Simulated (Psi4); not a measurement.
# HO2 (SMILES [O]O): UM06-L/cc-pVDZ (sweep point 7)

Aim: the vertical ionisation energy of HO2 at UM06-L/cc-pVDZ (sweep point 7), from 2 runs. 

The results are computed with Psi4 1.11.

4 further runs of the same task are left out: 4 set aside as unsound or not needed.

**What is known from experiment.**

Laser magnetic resonance on the gaseous radical gives the rotational constants. An early determination, taken from a reference work, has A = 20.358 ± 0.003 cm⁻¹, B = 1.1179 ± 0.0008 cm⁻¹ and C = 1.0567 ± 0.0005 cm⁻¹ [3].

Matrix-isolation spectroscopy gives the vibrational fundamentals. A reference work lists the O–H stretch at 3414 cm⁻¹, the bend at 1389 cm⁻¹ and the O–O stretch at 1101 cm⁻¹ [8]. Infrared spectra of carbon-doped solid argon at 10 K, irradiated with vacuum-ultraviolet light, show a band at 1388.5 cm⁻¹ that is assigned to HOO and labelled ν₁ [7]. Its position is that of the bend, usually numbered ν₂. The O–H stretch needs the most care in a comparison: a harmonic calculation on the free molecule should lie higher by roughly 250 cm⁻¹, mostly through anharmonicity, with a matrix shift of some 20 cm⁻¹ included.

Electron spectroscopy of the gas gives a vertical ionisation energy of 11.5 eV for the outermost valence shell [1]. Another reference work gives a first ionisation energy of 11.35 ± 0.01 eV [2]. The lower figure is what would be expected of an adiabatic threshold, so the two need not conflict.

Thermochemical compilations give the enthalpy of formation of the gas from the elements. One evaluation has 15.2 kJ/mol at 0 K and 12.3 kJ/mol at 298 K [4]. An older 298 K value of 13.8 ± 3.3 kJ/mol [6] agrees with the latter within its uncertainty, whereas another old value, 22.2 ± 8 kJ/mol [5], is too high. Zero-point motion raises the 0 K enthalpy by roughly 15 kJ/mol over a purely electronic reaction energy, because the radical holds more zero-point energy than the H₂ and O₂ from which it is formed.

Sources

[1] a printed reference work, on molecular photoionization in astrophysics and aeronomy
[2] a printed reference work, on ionisation energies of gas-phase atoms and small molecules
[3] a printed reference work, on laser magnetic resonance spectra of gaseous free radicals
[4] a printed reference work, on gas-phase enthalpies of formation of atmospheric species
[5] a printed reference work, on heats of formation of free radicals
[6] a printed reference work, on standard thermodynamic properties of minerals and gases
[7] "Laboratory experiments on the low temperature formation of carbonaceous grains in the ISM" (2017, arXiv:1710.08445)
[8] a printed reference work, on vibrational frequencies of small inorganic molecules

The runs below aren't set against these values.

### 1 The structure to begin with

HO2 has 3 atoms, charge 0, and is taken as a doublet. As SMILES, `[O]O`. The shape is that of a GFN2-xTB optimisation.

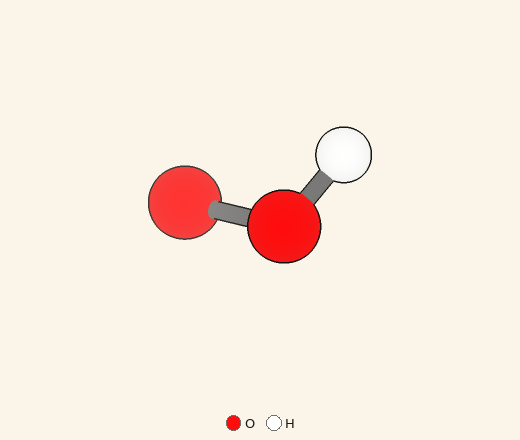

Viewed from a chosen angle; oxygen red, hydrogen white.

### 2 A single-point energy at UM06-L/cc-pVDZ (sweep point 7)

Input file job.inp:

```
memory 1600 MB

molecule {
  0 2
  O     -0.69250904     1.79053440    -0.17795551
  O     -0.45317522    -0.65490349    -0.31832437
  H      1.14568426    -1.13563091     0.49627987
  units bohr
  symmetry c1
}

set basis cc-pVDZ
set reference uks
set puream true
set scf_type pk
set dft_radial_points 150
set dft_spherical_points 974
set maxiter 150

result, w = energy('m06-l', return_wfn=True)
```

Started as:

```
$ psi4 job.inp job.out -n 1
```

job.out:

```text
[...]
  Running in c1 symmetry.
[...]
  Nuclear repulsion =   32.582963938288088
[...]
  Multiplicity = 2
[...]
  Nalpha       = 9
  Nbeta        = 8
[...]
    Number of basis functions: 33
[...]
   @UKS iter   1:  -150.85318092332307   -3.09131e-01   1.00660e-02 DIIS/ADIIS
[...]
   @UKS iter   9:  -150.89900924788586   -2.58731e-09   4.63041e-07 DIIS
[...]
   @S^2 Observed:                7.529626115E-01
[...]
    Orbital Energies [Eh]
    ---------------------
    Alpha Occupied:
       1A    -19.095750     2A    -19.046505     3A     -1.179777
       4A     -0.839121     5A     -0.527010     6A     -0.448453
       7A     -0.439181     8A     -0.244221     9A     -0.243134
    Alpha Virtual:
      10A      0.025194    11A      0.108880    12A      0.511885
      13A      0.814773    14A      0.827552    15A      0.887544
      16A      0.906811    17A      0.933672    18A      0.995268
      19A      1.264376    20A      1.268706    21A      1.430646
      22A      1.733651    23A      2.012349    24A      2.125805
      25A      2.360865    26A      2.509711    27A      2.525930
[...]
  @UKS Final Energy:  -150.89900924788586
   => Energetics <=
    Nuclear Repulsion Energy =             32.5829639382880885
    One-Electron Energy =                -272.0051148029796195
    Two-Electron Energy =                 105.9777527409673610
    DFT Exchange-Correlation Energy =     -17.4546111241616835
    Empirical Dispersion Energy =           0.0000000000000000
    VV10 Nonlocal Energy =                  0.0000000000000000
    Total Energy =                       -150.8990092478858571
[...]
 Multipole Moments:
 ------------------------------------------------------------------------------------
     Multipole            Electronic (a.u.)      Nuclear  (a.u.)        Total (a.u.)
 ------------------------------------------------------------------------------------
 L = 1.  Multiply by 2.5417464519 to convert [e a0] to [Debye]
 Dipole X            :         -0.1957422            0.8968994            0.7011572
 Dipole Y            :          0.2735499           -0.8228382           -0.5492883
 Dipole Z            :         -0.0000000           -0.0000000           -0.0000000
 Magnitude           :                                                    0.8906959
[...]
```

Wall time 11 s (1 thread of Intel Xeon 6975P-C (Granite Rapids), shared host); peak memory 1.2 GiB.

### 3 The singlet cation at the same level

Input file job.dat:

```
memory 1.6 GB

molecule mol {
  1 1
  O     -0.69250904     1.79053440    -0.17795551
  O     -0.45317522    -0.65490349    -0.31832437
  H      1.14568426    -1.13563091     0.49627987
  units bohr
  symmetry c1
}

set globals {
  basis                cc-pVDZ
  puream               true
  scf_type             pk
  dft_radial_points    150
  dft_spherical_points 974
}

energy('m06-l')
```

Started as:

```
$ psi4 -i job.dat -o job.out -n 1
```

job.out:

```text
[...]
  Running in c1 symmetry.
[...]
  Nuclear repulsion =   32.582963938288088
[...]
  Multiplicity = 1
[...]
  Nalpha       = 8
  Nbeta        = 8
[...]
    Number of basis functions: 33
[...]
   @RKS iter   1:  -150.44276787583382    1.01282e-01   5.59300e-03 DIIS/ADIIS
[...]
   @RKS iter   8:  -150.45463105748331   -8.49070e-10   2.57894e-07 DIIS
[...]
    Orbital Energies [Eh]
    ---------------------
    Doubly Occupied:
       1A    -19.579448     2A    -19.555850     3A     -1.618222
       4A     -1.253808     5A     -0.946207     6A     -0.860275
       7A     -0.853730     8A     -0.661797
[...]
  @RKS Final Energy:  -150.45463105748331
   => Energetics <=
    Nuclear Repulsion Energy =             32.5829639382880885
    One-Electron Energy =                -264.4235074394978824
    Two-Electron Energy =                  98.3305737415231818
    DFT Exchange-Correlation Energy =     -16.9446612977966886
    Empirical Dispersion Energy =           0.0000000000000000
    VV10 Nonlocal Energy =                  0.0000000000000000
    Total Energy =                       -150.4546310574833115
[...]
 Multipole Moments:
 ------------------------------------------------------------------------------------
     Multipole            Electronic (a.u.)      Nuclear  (a.u.)        Total (a.u.)
 ------------------------------------------------------------------------------------
 L = 1.  Multiply by 2.5417464519 to convert [e a0] to [Debye]
 Dipole X            :         -0.0415504            0.8968994            0.8553490
 Dipole Y            :          0.2457161           -0.8228382           -0.5771221
 Dipole Z            :         -0.0000000           -0.0000000           -0.0000000
 Magnitude           :                                                    1.0318390
[...]
```

Wall time 7.2 s (1 thread of Intel Xeon 6975P-C (Granite Rapids), shared host); peak memory 1.2 GiB.

### 4 What came out

At UM06-L/cc-pVDZ (sweep point 7):

```
                                          quantity          value
                         doublet HO2: total energy  -150.89901 Eh
                        doublet HO2: dipole moment         2.26 D
   doublet HO2: HOMO energy (highest over α and β)       -5.88 eV
    doublet HO2: LUMO energy (lowest over α and β)       -3.85 eV
                                 doublet HO2: ⟨S²⟩          0.753
                      singlet cation: total energy  -150.45463 Eh
                       singlet cation: HOMO energy      -18.01 eV
                       singlet cation: LUMO energy      -17.37 eV
                     singlet cation: HOMO–LUMO gap        0.64 eV
vertical ionisation energy (to the singlet cation)      12.092 eV
```

Removing an electron at fixed nuclei costs 12.09 eV (1167 kJ/mol). Only the singlet of the ionised species was computed; a triplet could lie lower.
